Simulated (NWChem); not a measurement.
# CH2Cl2 (dichloromethane) at 4 levels

We compute a comparison of 4 runs (HF/STO-3G, HF/3-21G, B3LYP/6-31G*) of CH2Cl2 (dichloromethane). 

Program for the calculation: NWChem 7.3.0.

2 further runs of the same task are left out: 2 that didn't finish.

**Experimental background.**

The compiled enthalpy of formation of gaseous CH₂Cl₂ from the elements at 298 K is −22.1 kcal/mol [1] or −95.40 kJ/mol [2], the former being about 3 kJ/mol less negative. The compiled value for 0 K is −88.5 kJ/mol [3], and should be compared with the other two only after thermal correction. Vaporisation of the pure liquid at 298.15 K takes 28.56 kJ/mol [2]. Atomization of the gas to C, 2 H and 2 Cl is put at 355 kcal/mol [15], a rounded figure that rests on an older heat of formation. A static atomization energy is larger than the measured enthalpy, because the molecule's zero-point energy of roughly 18 kcal/mol is only partly offset by thermal terms of a few kcal/mol.

Compiled electric dipole moments are 5.40 × 10⁻³⁰ C m [5], an older value, 5.34 × 10⁻³⁰ C m [6] and 1.60 D [7]; the last two agree on conversion. The compiled mean polarizability volume is 6.80 × 10⁻²⁴ cm³ [6]. The first ionisation energy is given as 11.32 eV [8], and gas-phase photoelectron spectroscopy places the Cl 2s level at 277.6 eV [12]. Resonant annihilation of positrons in the low-pressure gas gives a measured binding energy of 32 ± 4 meV for a positron attached to the neutral molecule [4].

For ³⁵Cl, the compiled quadrupole coupling components along the a, b and c inertial axes are −41.8, 2.6 and 39.2 MHz [13]. The b component is an old value, and later work gives a somewhat smaller one. These axes do not follow the C–Cl bonds, so a computed tensor has to be rotated into the inertial frame before comparison. An older coupling constant along the bond, from hyperfine structure in the microwave rotational spectrum of the gas, has a magnitude of 78.4 MHz [14]. This is exactly twice the c component, which suggests that it was derived from the same kind of data by assuming a field gradient symmetric about the bond, so it should not be taken as an independent check.

Compiled NMR parameters are a methylene ¹H shift of 5.3 ppm [11], a one-bond C–H coupling of 178.0 Hz [9] and a geminal H–H coupling of −7.5 Hz [10]. They most likely refer to the liquid or a solution rather than the gas, and so serve as general guides rather than fine tests of a calculation on the isolated molecule.

Sources

[1] a printed reference work, on standard thermodynamic properties of inorganic and organic compounds
[2] a printed reference work, on physical properties of chlorinated organic solvents
[3] a printed reference work, on enthalpies of formation of small atmospheric molecules
[4] "Effect of chlorination on positron binding to hydrocarbons: experiment and theory" (2021, arXiv:2104.05338)
[5] a printed reference work, on molecular polarisabilities and hyperpolarisabilities of small molecules
[6] a printed reference work, on molecular dipole moments, polarizabilities and electron affinities
[7] a printed reference work, on intermolecular forces, dipole moments and molecular polarizabilities
[8] a printed reference work, on gas-phase proton affinities and ionisation energies
[9] a printed reference work, on carbon-13 NMR shifts and coupling constants
[10] a printed reference work, on proton NMR spin systems and coupling constants
[11] a printed reference work, on proton NMR shifts, units and azeotrope tables
[12] a printed reference work, on core-electron binding energies of compounds by photoelectron spectroscopy
[13] a printed reference work, on nuclear quadrupole coupling constants in molecules
[14] a printed reference work, on nuclear quadrupole resonance coupling constants and chemical shifts
[15] a printed reference work, on atomization energies and formation heats of organic molecules

This is context; the session makes no direct comparison.

## (1) Starting point

The species is CH2Cl2 (5 atoms), meant as a singlet with charge 0. SMILES: `ClCCl`. The shape is that of a PBE0-D4/def2-TZVP optimisation.

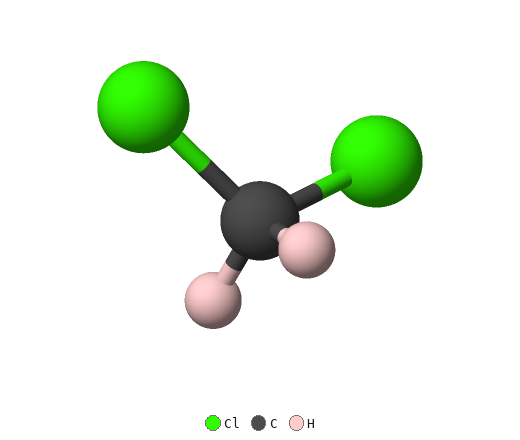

Viewed from a chosen angle; chlorine green, carbon dark grey, hydrogen pink.

## (2) Energy and forces at HF/STO-3G (run 1)

Input file m1.xyz:

```xyz
5
CH2Cl2 hf
Cl     1.630750    -0.338670     0.265360
C     -0.101090    -0.082670     0.062890
Cl    -0.474220     1.284450    -0.984760
H     -0.525010    -0.976700    -0.384090
H     -0.530410     0.113600     1.040610
```

Input file m1.nw:

```
start m1
title "CH2Cl2 hf"
memory stack 880 mb heap 220 mb global 1100 mb

geometry units angstrom noautosym nocenter noautoz
  load m1.xyz
end

basis spherical bse
  * library STO-3G
end

scf
  thresh 1e-08
  maxiter 80
  noprint "final vectors analysis"
end

task scf gradient
```

Command:

```sh
$ nwchem m1.nw > m1.out
```

Standard output:

```text
[...]
  functions       =    25
[...]
  wavefunction    = RHF
[...]
         Total SCF energy =   -947.710858229166
      One-electron energy =  -1579.022638250649
      Two-electron energy =    496.471558412236
 Nuclear repulsion energy =    134.840221609248
        Time for solution =      1.1s
[...]
                         RHF ENERGY GRADIENTS
    atom               coordinates                        gradient
                 x          y          z           x          y          z
   1 Cl      3.081671  -0.639994   0.501458   -0.030116   0.005000  -0.003941
   2 C      -0.191032  -0.156224   0.118845    0.013989   0.011441  -0.008695
   3 Cl     -0.896146   2.427259  -1.860927    0.007178  -0.023756   0.018207
   4 H      -0.992125  -1.845695  -0.725825    0.004464   0.005553  -0.000306
   5 H      -1.002330   0.214673   1.966468    0.004484   0.001761  -0.005265
[...]
```

Run time: 2 s. Hardware: 1 thread of Intel Xeon Platinum 8488C (Sapphire Rapids), shared host; peak memory 0.1 GiB.

## (3) Energy and forces at HF/3-21G (run 2)

Input file run.py:

```python
from ase import Atoms
from ase.calculators.nwchem import NWChem

molecule = Atoms(['Cl', 'C', 'Cl', 'H', 'H'], positions=[
    [1.630750, -0.338670, 0.265360],
    [-0.101090, -0.082670, 0.062890],
    [-0.474220, 1.284450, -0.984760],
    [-0.525010, -0.976700, -0.384090],
    [-0.530410, 0.113600, 1.040610],
])

calc = NWChem(
    label='a',
    theory='scf',
    memory='2200 mb',
    basis='3-21G',
    basispar='spherical bse',
    scf={'nopen': '0', 'rhf': None, 'thresh': '1e-08', 'maxiter': '80', 'print': 'low'},
)
molecule.calc = calc

forces = molecule.get_forces()
e = molecule.get_potential_energy()
print(f"E = {e:.6f} eV")
print("forces (eV/A):")
for s, f in zip(molecule.symbols, forces):
    print(f"{s:2s} {f[0]:10.5f} {f[1]:10.5f} {f[2]:10.5f}")
```

Command:

```sh
$ export ASE_NWCHEM_COMMAND="nwchem PREFIX.nwi > PREFIX.nwo"
$ python run.py
```

Standard output:

```text
E = -25942.889348 eV
forces (eV/A):
Cl    2.11016   -0.30082    0.23824
C    -2.04608   -1.67327    1.27249
Cl   -0.44069    1.66602   -1.27666
H     0.18682    0.46054    0.28339
H     0.18980   -0.15247   -0.51746
```

The calculator wrote a.nwi:

```
title "a"

permanent_dir a

scratch_dir a

start a

geometry units angstrom nocenter noautosym noautoz
  Cl 1.6307499999999999e+00 -3.3867000000000003e-01 2.6535999999999998e-01
  C  -1.0109000000000000e-01 -8.2669999999999993e-02 6.2890000000000001e-02
  Cl -4.7421999999999997e-01 1.2844500000000001e+00 -9.8475999999999997e-01
  H  -5.2500999999999998e-01 -9.7670000000000001e-01 -3.8408999999999999e-01
  H  -5.3041000000000005e-01 1.1360000000000001e-01 1.0406100000000000e+00
end

memory 2200 mb

basis spherical bse noprint
   * library 3-21G
end

scf
  nopen 0
  rhf
  thresh 1e-08
  maxiter 80
  print low
end

task scf gradient
```

a.nwo:

```text
Northwest Computational Chemistry Package (NWChem) 7.3.0
             --------------------------------------------------------

           Job information
           ---------------

    nwchem branch   = 7.3.0
    use scalapack   = T
    input           = a.nwi
    prefix          = a.
    data base       = a/a.db
    status          = startup
    nproc           =        1

           Memory information
           ------------------

    heap     =     72089594 doubles =      550.0 Mbytes
    stack    =     72089599 doubles =      550.0 Mbytes
    global   =    144179200 doubles =     1100.0 Mbytes (distinct from heap & stack)
    total    =    288358393 doubles =     2200.0 Mbytes
    verify   = yes
    hardfail = no

[... 37 lines left out ...]
            Nuclear Dipole moment (a.u.)
[... 64 lines left out ...]
       Final RHF  results
[... 2 lines left out ...]
         Total SCF energy =   -953.383606566419
      One-electron energy =  -1585.523888061648
      Two-electron energy =    497.300059885980
 Nuclear repulsion energy =    134.840221609248

        Time for solution =      0.8s

                              NWChem Gradients Module
                              -----------------------

                         RHF ENERGY GRADIENTS

    atom               coordinates                        gradient
                 x          y          z           x          y          z
   1 Cl      3.081671  -0.639994   0.501458   -0.041036   0.005850  -0.004633
   2 C      -0.191032  -0.156224   0.118845    0.039790   0.032540  -0.024746
   3 Cl     -0.896146   2.427259  -1.860927    0.008570  -0.032399   0.024827
   4 H      -0.992125  -1.845695  -0.725825   -0.003633  -0.008956  -0.005511
   5 H      -1.002330   0.214673   1.966468   -0.003691   0.002965   0.010063

 Task  times  cpu:        1.1s     wall:        1.1s
 Total times  cpu:        1.2s     wall:        1.2s
```

It took 2.5 s on 1 thread of Intel Xeon Platinum 8488C (Sapphire Rapids), shared host; peak memory 0.1 GiB.

Run 3 isn't shown in full; the table further down has it.

## (4) Energy and forces at B3LYP/6-31G(d) (Cartesian functions) (run 4)

Input file ch2cl2.xyz:

```xyz
5
CH2Cl2
Cl     1.630750    -0.338670     0.265360
C     -0.101090    -0.082670     0.062890
Cl    -0.474220     1.284450    -0.984760
H     -0.525010    -0.976700    -0.384090
H     -0.530410     0.113600     1.040610
```

Input file run.py:

```python
from ase.io import read
from ase.calculators.nwchem import NWChem

atoms = read('ch2cl2.xyz')

calc = NWChem(
    label='ch2cl2',
    theory='dft',
    memory='2200 mb',
    basis='6-31G*',
    dft={'xc': 'b3lyp', 'mult': '1', 'grid': 'xfine', 'convergence': 'energy 1e-08', 'iterations': '100', 'mulliken': None},
)
atoms.calc = calc

forces = atoms.get_forces()
print(f"energy = {atoms.get_potential_energy():.6f} eV")
print("forces (eV/A):")
for s, f in zip(atoms.symbols, forces):
    print(f"{s:2s} {f[0]:10.5f} {f[1]:10.5f} {f[2]:10.5f}")
print("dipole (e A):", atoms.get_dipole_moment().round(4))
```

Command:

```sh
$ export ASE_NWCHEM_COMMAND="nwchem PREFIX.nwi > PREFIX.nwo"
$ python run.py
```

Standard output:

```text
energy = -26114.647123 eV
forces (eV/A):
Cl    0.69368   -0.15673    0.12259
C    -0.32488   -0.26575    0.20183
Cl   -0.21767    0.54595   -0.41863
H    -0.07538   -0.08809    0.01255
H    -0.07574   -0.03538    0.08161
dipole (e A): [-0.2623 -0.2145  0.1632]
```

The calculator wrote ch2cl2.nwi:

```
title "ch2cl2"

permanent_dir ch2cl2

scratch_dir ch2cl2

start ch2cl2

geometry units angstrom nocenter noautosym noautoz
  Cl 1.6307499999999999e+00 -3.3867000000000003e-01 2.6535999999999998e-01
  C  -1.0109000000000000e-01 -8.2669999999999993e-02 6.2890000000000001e-02
  Cl -4.7421999999999997e-01 1.2844500000000001e+00 -9.8475999999999997e-01
  H  -5.2500999999999998e-01 -9.7670000000000001e-01 -3.8408999999999999e-01
  H  -5.3041000000000005e-01 1.1360000000000001e-01 1.0406100000000000e+00
end

memory 2200 mb

basis noprint
   * library 6-31G*
end

dft
  xc b3lyp
  mult 1
  grid xfine
  convergence energy 1e-08
  iterations 100
  mulliken
end

task dft gradient
```

ch2cl2.nwo:

```text
Northwest Computational Chemistry Package (NWChem) 7.3.0
             --------------------------------------------------------

           Job information
           ---------------

    nwchem branch   = 7.3.0
    use scalapack   = T
    input           = ch2cl2.nwi
    prefix          = ch2cl2.
    data base       = ch2cl2/ch2cl2.db
    status          = startup
    nproc           =        1

           Memory information
           ------------------

    heap     =     72089596 doubles =      550.0 Mbytes
    stack    =     72089601 doubles =      550.0 Mbytes
    global   =    144179200 doubles =     1100.0 Mbytes (distinct from heap & stack)
    total    =    288358397 doubles =     2200.0 Mbytes
    verify   = yes
    hardfail = no

[... 98 lines left out ...]
  convergence criterion.
[... 40 lines left out ...]
          Spatial weights used:  Erf1
[... 78 lines left out ...]
         Total DFT energy =     -959.695588443980
[... 3 lines left out ...]
 Nuclear repulsion energy =      134.840221609248
[... 475 lines left out ...]
          Convergence on gradient requested:  5.00D-04
[... 27 lines left out ...]
          total energy or number of iterations.
[... 28 lines left out ...]
    atom               coordinates                        gradient
                 x          y          z           x          y          z
   1 Cl      3.081671  -0.639994   0.501458   -0.013490   0.003048  -0.002384
   2 C      -0.191032  -0.156224   0.118845    0.006318   0.005168  -0.003925
   3 Cl     -0.896146   2.427259  -1.860927    0.004233  -0.010617   0.008141
   4 H      -0.992125  -1.845695  -0.725825    0.001466   0.001713  -0.000244
   5 H      -1.002330   0.214673   1.966468    0.001473   0.000688  -0.001587

                 ----------------------------------------
                 |  Time  |  1-e(secs)   |  2-e(secs)   |
                 ----------------------------------------
                 |  CPU   |       0.00   |       1.22   |
                 ----------------------------------------
                 |  WALL  |       0.00   |       1.22   |
                 ----------------------------------------

 Task  times  cpu:       13.4s     wall:       13.4s
 Total times  cpu:       13.5s     wall:       13.5s
```

Run time: 15 s. Hardware: 1 thread of Intel Xeon Platinum 8488C (Sapphire Rapids), shared host; peak memory 0.13 GiB.

## (5) Overview of the runs

```csv
run,level,iteration cap,module,energy (Eh),dipole moment (D),largest force (eV/Å),wall time
1,HF/STO-3G,80,scf,-947.710858,2.18,1.583,2 s
2,HF/3-21G,80,scf,-953.383607,–,2.934,2.5 s
3,B3LYP/6-31G* (spherical functions),100,dft,-959.688118,1.81,0.709,13 s
4,B3LYP/6-31G* (Cartesian functions),100,dft,-959.695588,1.81,0.722,15 s
```

## (6) Outcome

| quantity | value |
| --- | --- |
| run 4: total energy | -959.69559 Eh |
| run 4: dipole moment | 1.81 D |
| run 4: HOMO energy | -8.38 eV |
| run 4: LUMO energy | -0.13 eV |
| run 4: HOMO–LUMO gap | 8.25 eV |
| run 4: largest force on an atom | 0.722 eV/Å |

Over runs 1, 3, 4 the dipole moment (its size) runs from 1.81 D (B3LYP/6-31G*) to 2.18 D (HF/STO-3G). The two ends differ in method and basis. In run 1 the basis is minimal, so the values are rough. All runs together took 32 s, the longest 15 s.
